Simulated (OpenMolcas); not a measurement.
**SO3 (sulfur trioxide) at HF/def2-SVPD**

Aim: the vertical ionisation energy of SO3 (sulfur trioxide) at HF/def2-SVPD, from 2 runs. 

The results are computed with OpenMolcas 26.06.

1 further run of the same task is left out (set aside as unsound or not needed).

**Experimental background.**

Sulfur trioxide, SO₃, free molecule

The free SO₃ molecule is planar with D₃h symmetry, its three equivalent S–O bonds having strong multiple-bond character and a length of 1.4198 Å from infrared spectroscopy, a compiled value [8]. Removing one oxygen atom to leave SO₂ takes 342.7 kJ/mol in a reference compilation [7]. A static well depth exceeds the zero-kelvin dissociation energy by roughly 14 kJ/mol, the zero-point energy lost when the bond breaks.

For formation of the gas from the elements, reference works give enthalpies of −94.6 kcal/mol at 298.16 K [1], −94.39 kcal/mol at 298.15 K [2] and −395.4 kJ/mol [3]; these agree to within about 1 kJ/mol. The compiled standard molar entropy of the gas is 256.65 J/(mol K) at 298.15 K [4].

The electrons are firmly held, with a compiled first ionisation energy of 12.82 eV [6]. The oxygen atoms are only weakly basic: the compiled proton affinity is 588.3 kJ/mol [5], well below that of water.

The asymmetric stretch ν₃ is represented by an infrared band at 1396 cm⁻¹, assigned to SO₃ in an SO₂-containing mixed ice irradiated with soft X-rays at 50 K [9]. The same table also lists the band for unirradiated ice at 90 K [9], which makes its assignment to an irradiation product uncertain. It belongs in any case to a molecule in ice, and is a poor reference for the free molecule.

Sources

[1] a printed reference work, on thermodynamic properties and molecular dipole moments tables
[2] a printed reference work, on heats and free energies of formation of compounds
[3] a printed reference work, on standard thermodynamic properties of inorganic and organic substances
[4] a printed reference work, on thermochemical data of inorganic oxides and sulfates
[5] a printed reference work, on gas-phase proton affinities of small molecules
[6] a printed reference work, on ionisation energies of gas-phase atoms and small molecules
[7] a printed reference work, on melting points, boiling points and bond dissociation energies
[8] a printed reference work, on gas-phase molecular structures of inorganic molecules
[9] "The effect of broadband soft X-rays in SO2-containing ices: Implication on the photochemistry of ices towards young stellar objects" (2015, arXiv:1509.00237)

The runs below aren't set against these values.

## (1) The molecule

SO3: 4 atoms, total charge 0, spin state singlet. As SMILES, `O=S(=O)=O`. Geometry: relaxed at PBE0-D4/def2-TZVP.

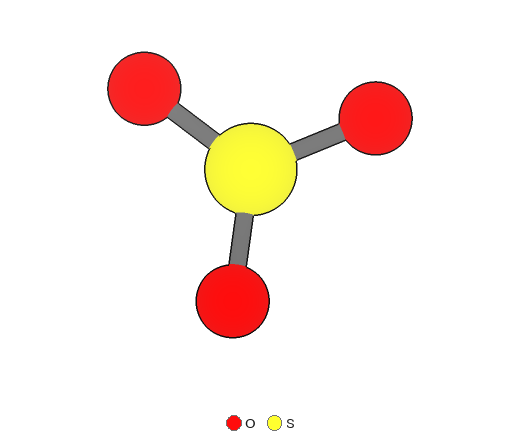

The structure, seen from a chosen angle (oxygen red, sulfur yellow).

## (2) Energy and forces at HF/def2-SVPD

Input file input.xyz:

```xyz
4

O     -1.121570    -0.684610     0.536720
S      0.000010    -0.000030    -0.000040
O      1.308940    -0.327680     0.440460
O     -0.187380     1.012320    -0.977150
```

Input file job.input:

```
>>> EXPORT MOLCAS_PRINT=2

&GATEWAY
 BasLib=$CurrDir
 Coord=input.xyz
 Basis=def2-SVPD
 Group=NoSym

&SEWARD

&SCF
 PrOrbitals=0

&ALASKA
```

The basis set def2-SVPD is read from a file made from the Basis Set Exchange's data (not shown).

On the command line:

```sh
$ export MOLCAS_MEM=1860
$ pymolcas job.input > job.log
```

Output:

```text
--- Start Module: gateway ---
[...]
--- Stop Module: gateway /rc=_RC_ALL_IS_WELL_ ---
[...]
      Basis functions           96
[...]
--- Start Module: scf ---
[...]
       Convergence after  12 Iterations
[...]
::    Total SCF energy                               -621.7054664574
[...]
      Total spin, S                                     0.0000000000
[...]
      Total electronic charge=   40.000000
      Total            charge=   -0.000000
[...]
      Dipole Moment (debye):
      Origin of the operator (angstrom)=    0.0000   -0.0000   -0.0000
                   X=  1.1185E-04               Y= -2.1236E-04               Z= -2.7758E-04           Total=  3.6696E-04
      Quadrupole Moment (debye*angstrom):
[...]
--- Stop Module: scf /rc=_RC_ALL_IS_WELL_ ---
[...]
--- Start Module: alaska ---
[...]
 *              Molecular gradients               *
 **************************************************
  Irreducible representation: a
 ------------------------------------------------------------------------------------------
                              X                       Y                       Z
 ------------------------------------------------------------------------------------------
  O1               -1.57777845227294E-02   -9.62427590923731E-03    7.55778682877484E-03
  S2                1.15228236183625E-05   -2.16585547373508E-05   -2.00394785289091E-05
  O3                1.84078314805483E-02   -4.60543880287645E-03    6.20524845027859E-03
  O4               -2.64156978153363E-03    1.42513732668270E-02   -1.37429958005164E-02
 ------------------------------------------------------------------------------------------
--- Stop Module: alaska /rc=_RC_ALL_IS_WELL_ ---
[...]
```

Run time: 11 s. Hardware: 1 thread of Arm Neoverse V2, shared host; peak memory 0.53 GiB.

## (3) The doublet cation

input.xyz is that of step 2.

Input file job.input:

```
>>> EXPORT MOLCAS_PRINT=2

&GATEWAY
  BASLIB = $CurrDir
  COORD = input.xyz
  BASIS = def2-SVPD
  GROUP = NoSym

&SEWARD

&SCF
  UHF
  CHARGE = 1
  SPIN = 2
  PRORBITALS = 0

&ALASKA
```

The basis set def2-SVPD is read from a file made from the Basis Set Exchange's data (not shown).

On the command line:

```sh
$ export MOLCAS_MEM=1860
$ pymolcas job.input > job.log
```

Output:

```text
--- Start Module: gateway ---
[...]
--- Stop Module: gateway /rc=_RC_ALL_IS_WELL_ ---
[...]
      Basis functions           96
[...]
--- Start Module: scf ---
[...]
       Convergence after  20 Iterations
[...]
::    Total SCF energy                               -621.2226353235
[...]
      Total spin, S                                     0.5457666709
[...]
      Total electronic charge=   39.000000
      Total            charge=    1.000000
[...]
      Dipole Moment (debye):
      Origin of the operator (angstrom)=    0.0000   -0.0000   -0.0000
                   X=  1.6763E-04               Y= -1.8039E-04               Z= -2.6400E-04           Total=  3.6102E-04
      Center of Charge (angstrom)
[...]
--- Stop Module: scf /rc=_RC_ALL_IS_WELL_ ---
[...]
--- Start Module: alaska ---
[...]
 *              Molecular gradients               *
 **************************************************
  Irreducible representation: a
 ------------------------------------------------------------------------------------------
                              X                       Y                       Z
 ------------------------------------------------------------------------------------------
  O1               -2.31092197397622E-02   -1.40996240941647E-02    1.10642226817852E-02
  S2                1.93746408877259E-05   -1.81291297650611E-05   -1.64499718939620E-05
  O3                2.69551538966404E-02   -6.74529722007389E-03    9.07936910540208E-03
  O4               -3.86530879775027E-03    2.08630504439817E-02   -2.01271418152587E-02
 ------------------------------------------------------------------------------------------
--- Stop Module: alaska /rc=_RC_ALL_IS_WELL_ ---
[...]
```

It took 15 s on 1 thread of Arm Neoverse V2, shared host; peak memory 0.53 GiB.

## (4) Results

Level: HF/def2-SVPD.

| quantity | value |
| --- | --- |
| singlet SO3: total energy | -621.70547 Eh |
| singlet SO3: dipole moment | 0.00 D |
| singlet SO3: HOMO energy | -14.79 eV |
| singlet SO3: LUMO energy | 0.71 eV |
| singlet SO3: HOMO–LUMO gap | 15.50 eV |
| singlet SO3: largest force on an atom | 1.027 eV/Å |
| doublet cation: total energy | -621.22264 Eh |
| doublet cation: HOMO energy (highest over α and β) | -21.98 eV |
| doublet cation: LUMO energy (lowest over α and β) | -11.51 eV |
| doublet cation: ⟨S²⟩ | 0.844 |
| doublet cation: largest force on an atom | 1.504 eV/Å |
| vertical ionisation energy (to the doublet cation) | 13.139 eV |

What this shows: Removing an electron at fixed nuclei costs 13.14 eV (1268 kJ/mol). The largest force (singlet SO3) is 1.03 eV/Å: the shape isn't a stationary point for this species at this level. The negative HOMO energy of the first species, 14.79 eV, lies 1.66 eV above that difference. Mulliken charges (doublet cation) run from -0.45 on O1 to +2.34 on S2; in a basis this large or diffuse they mean little.
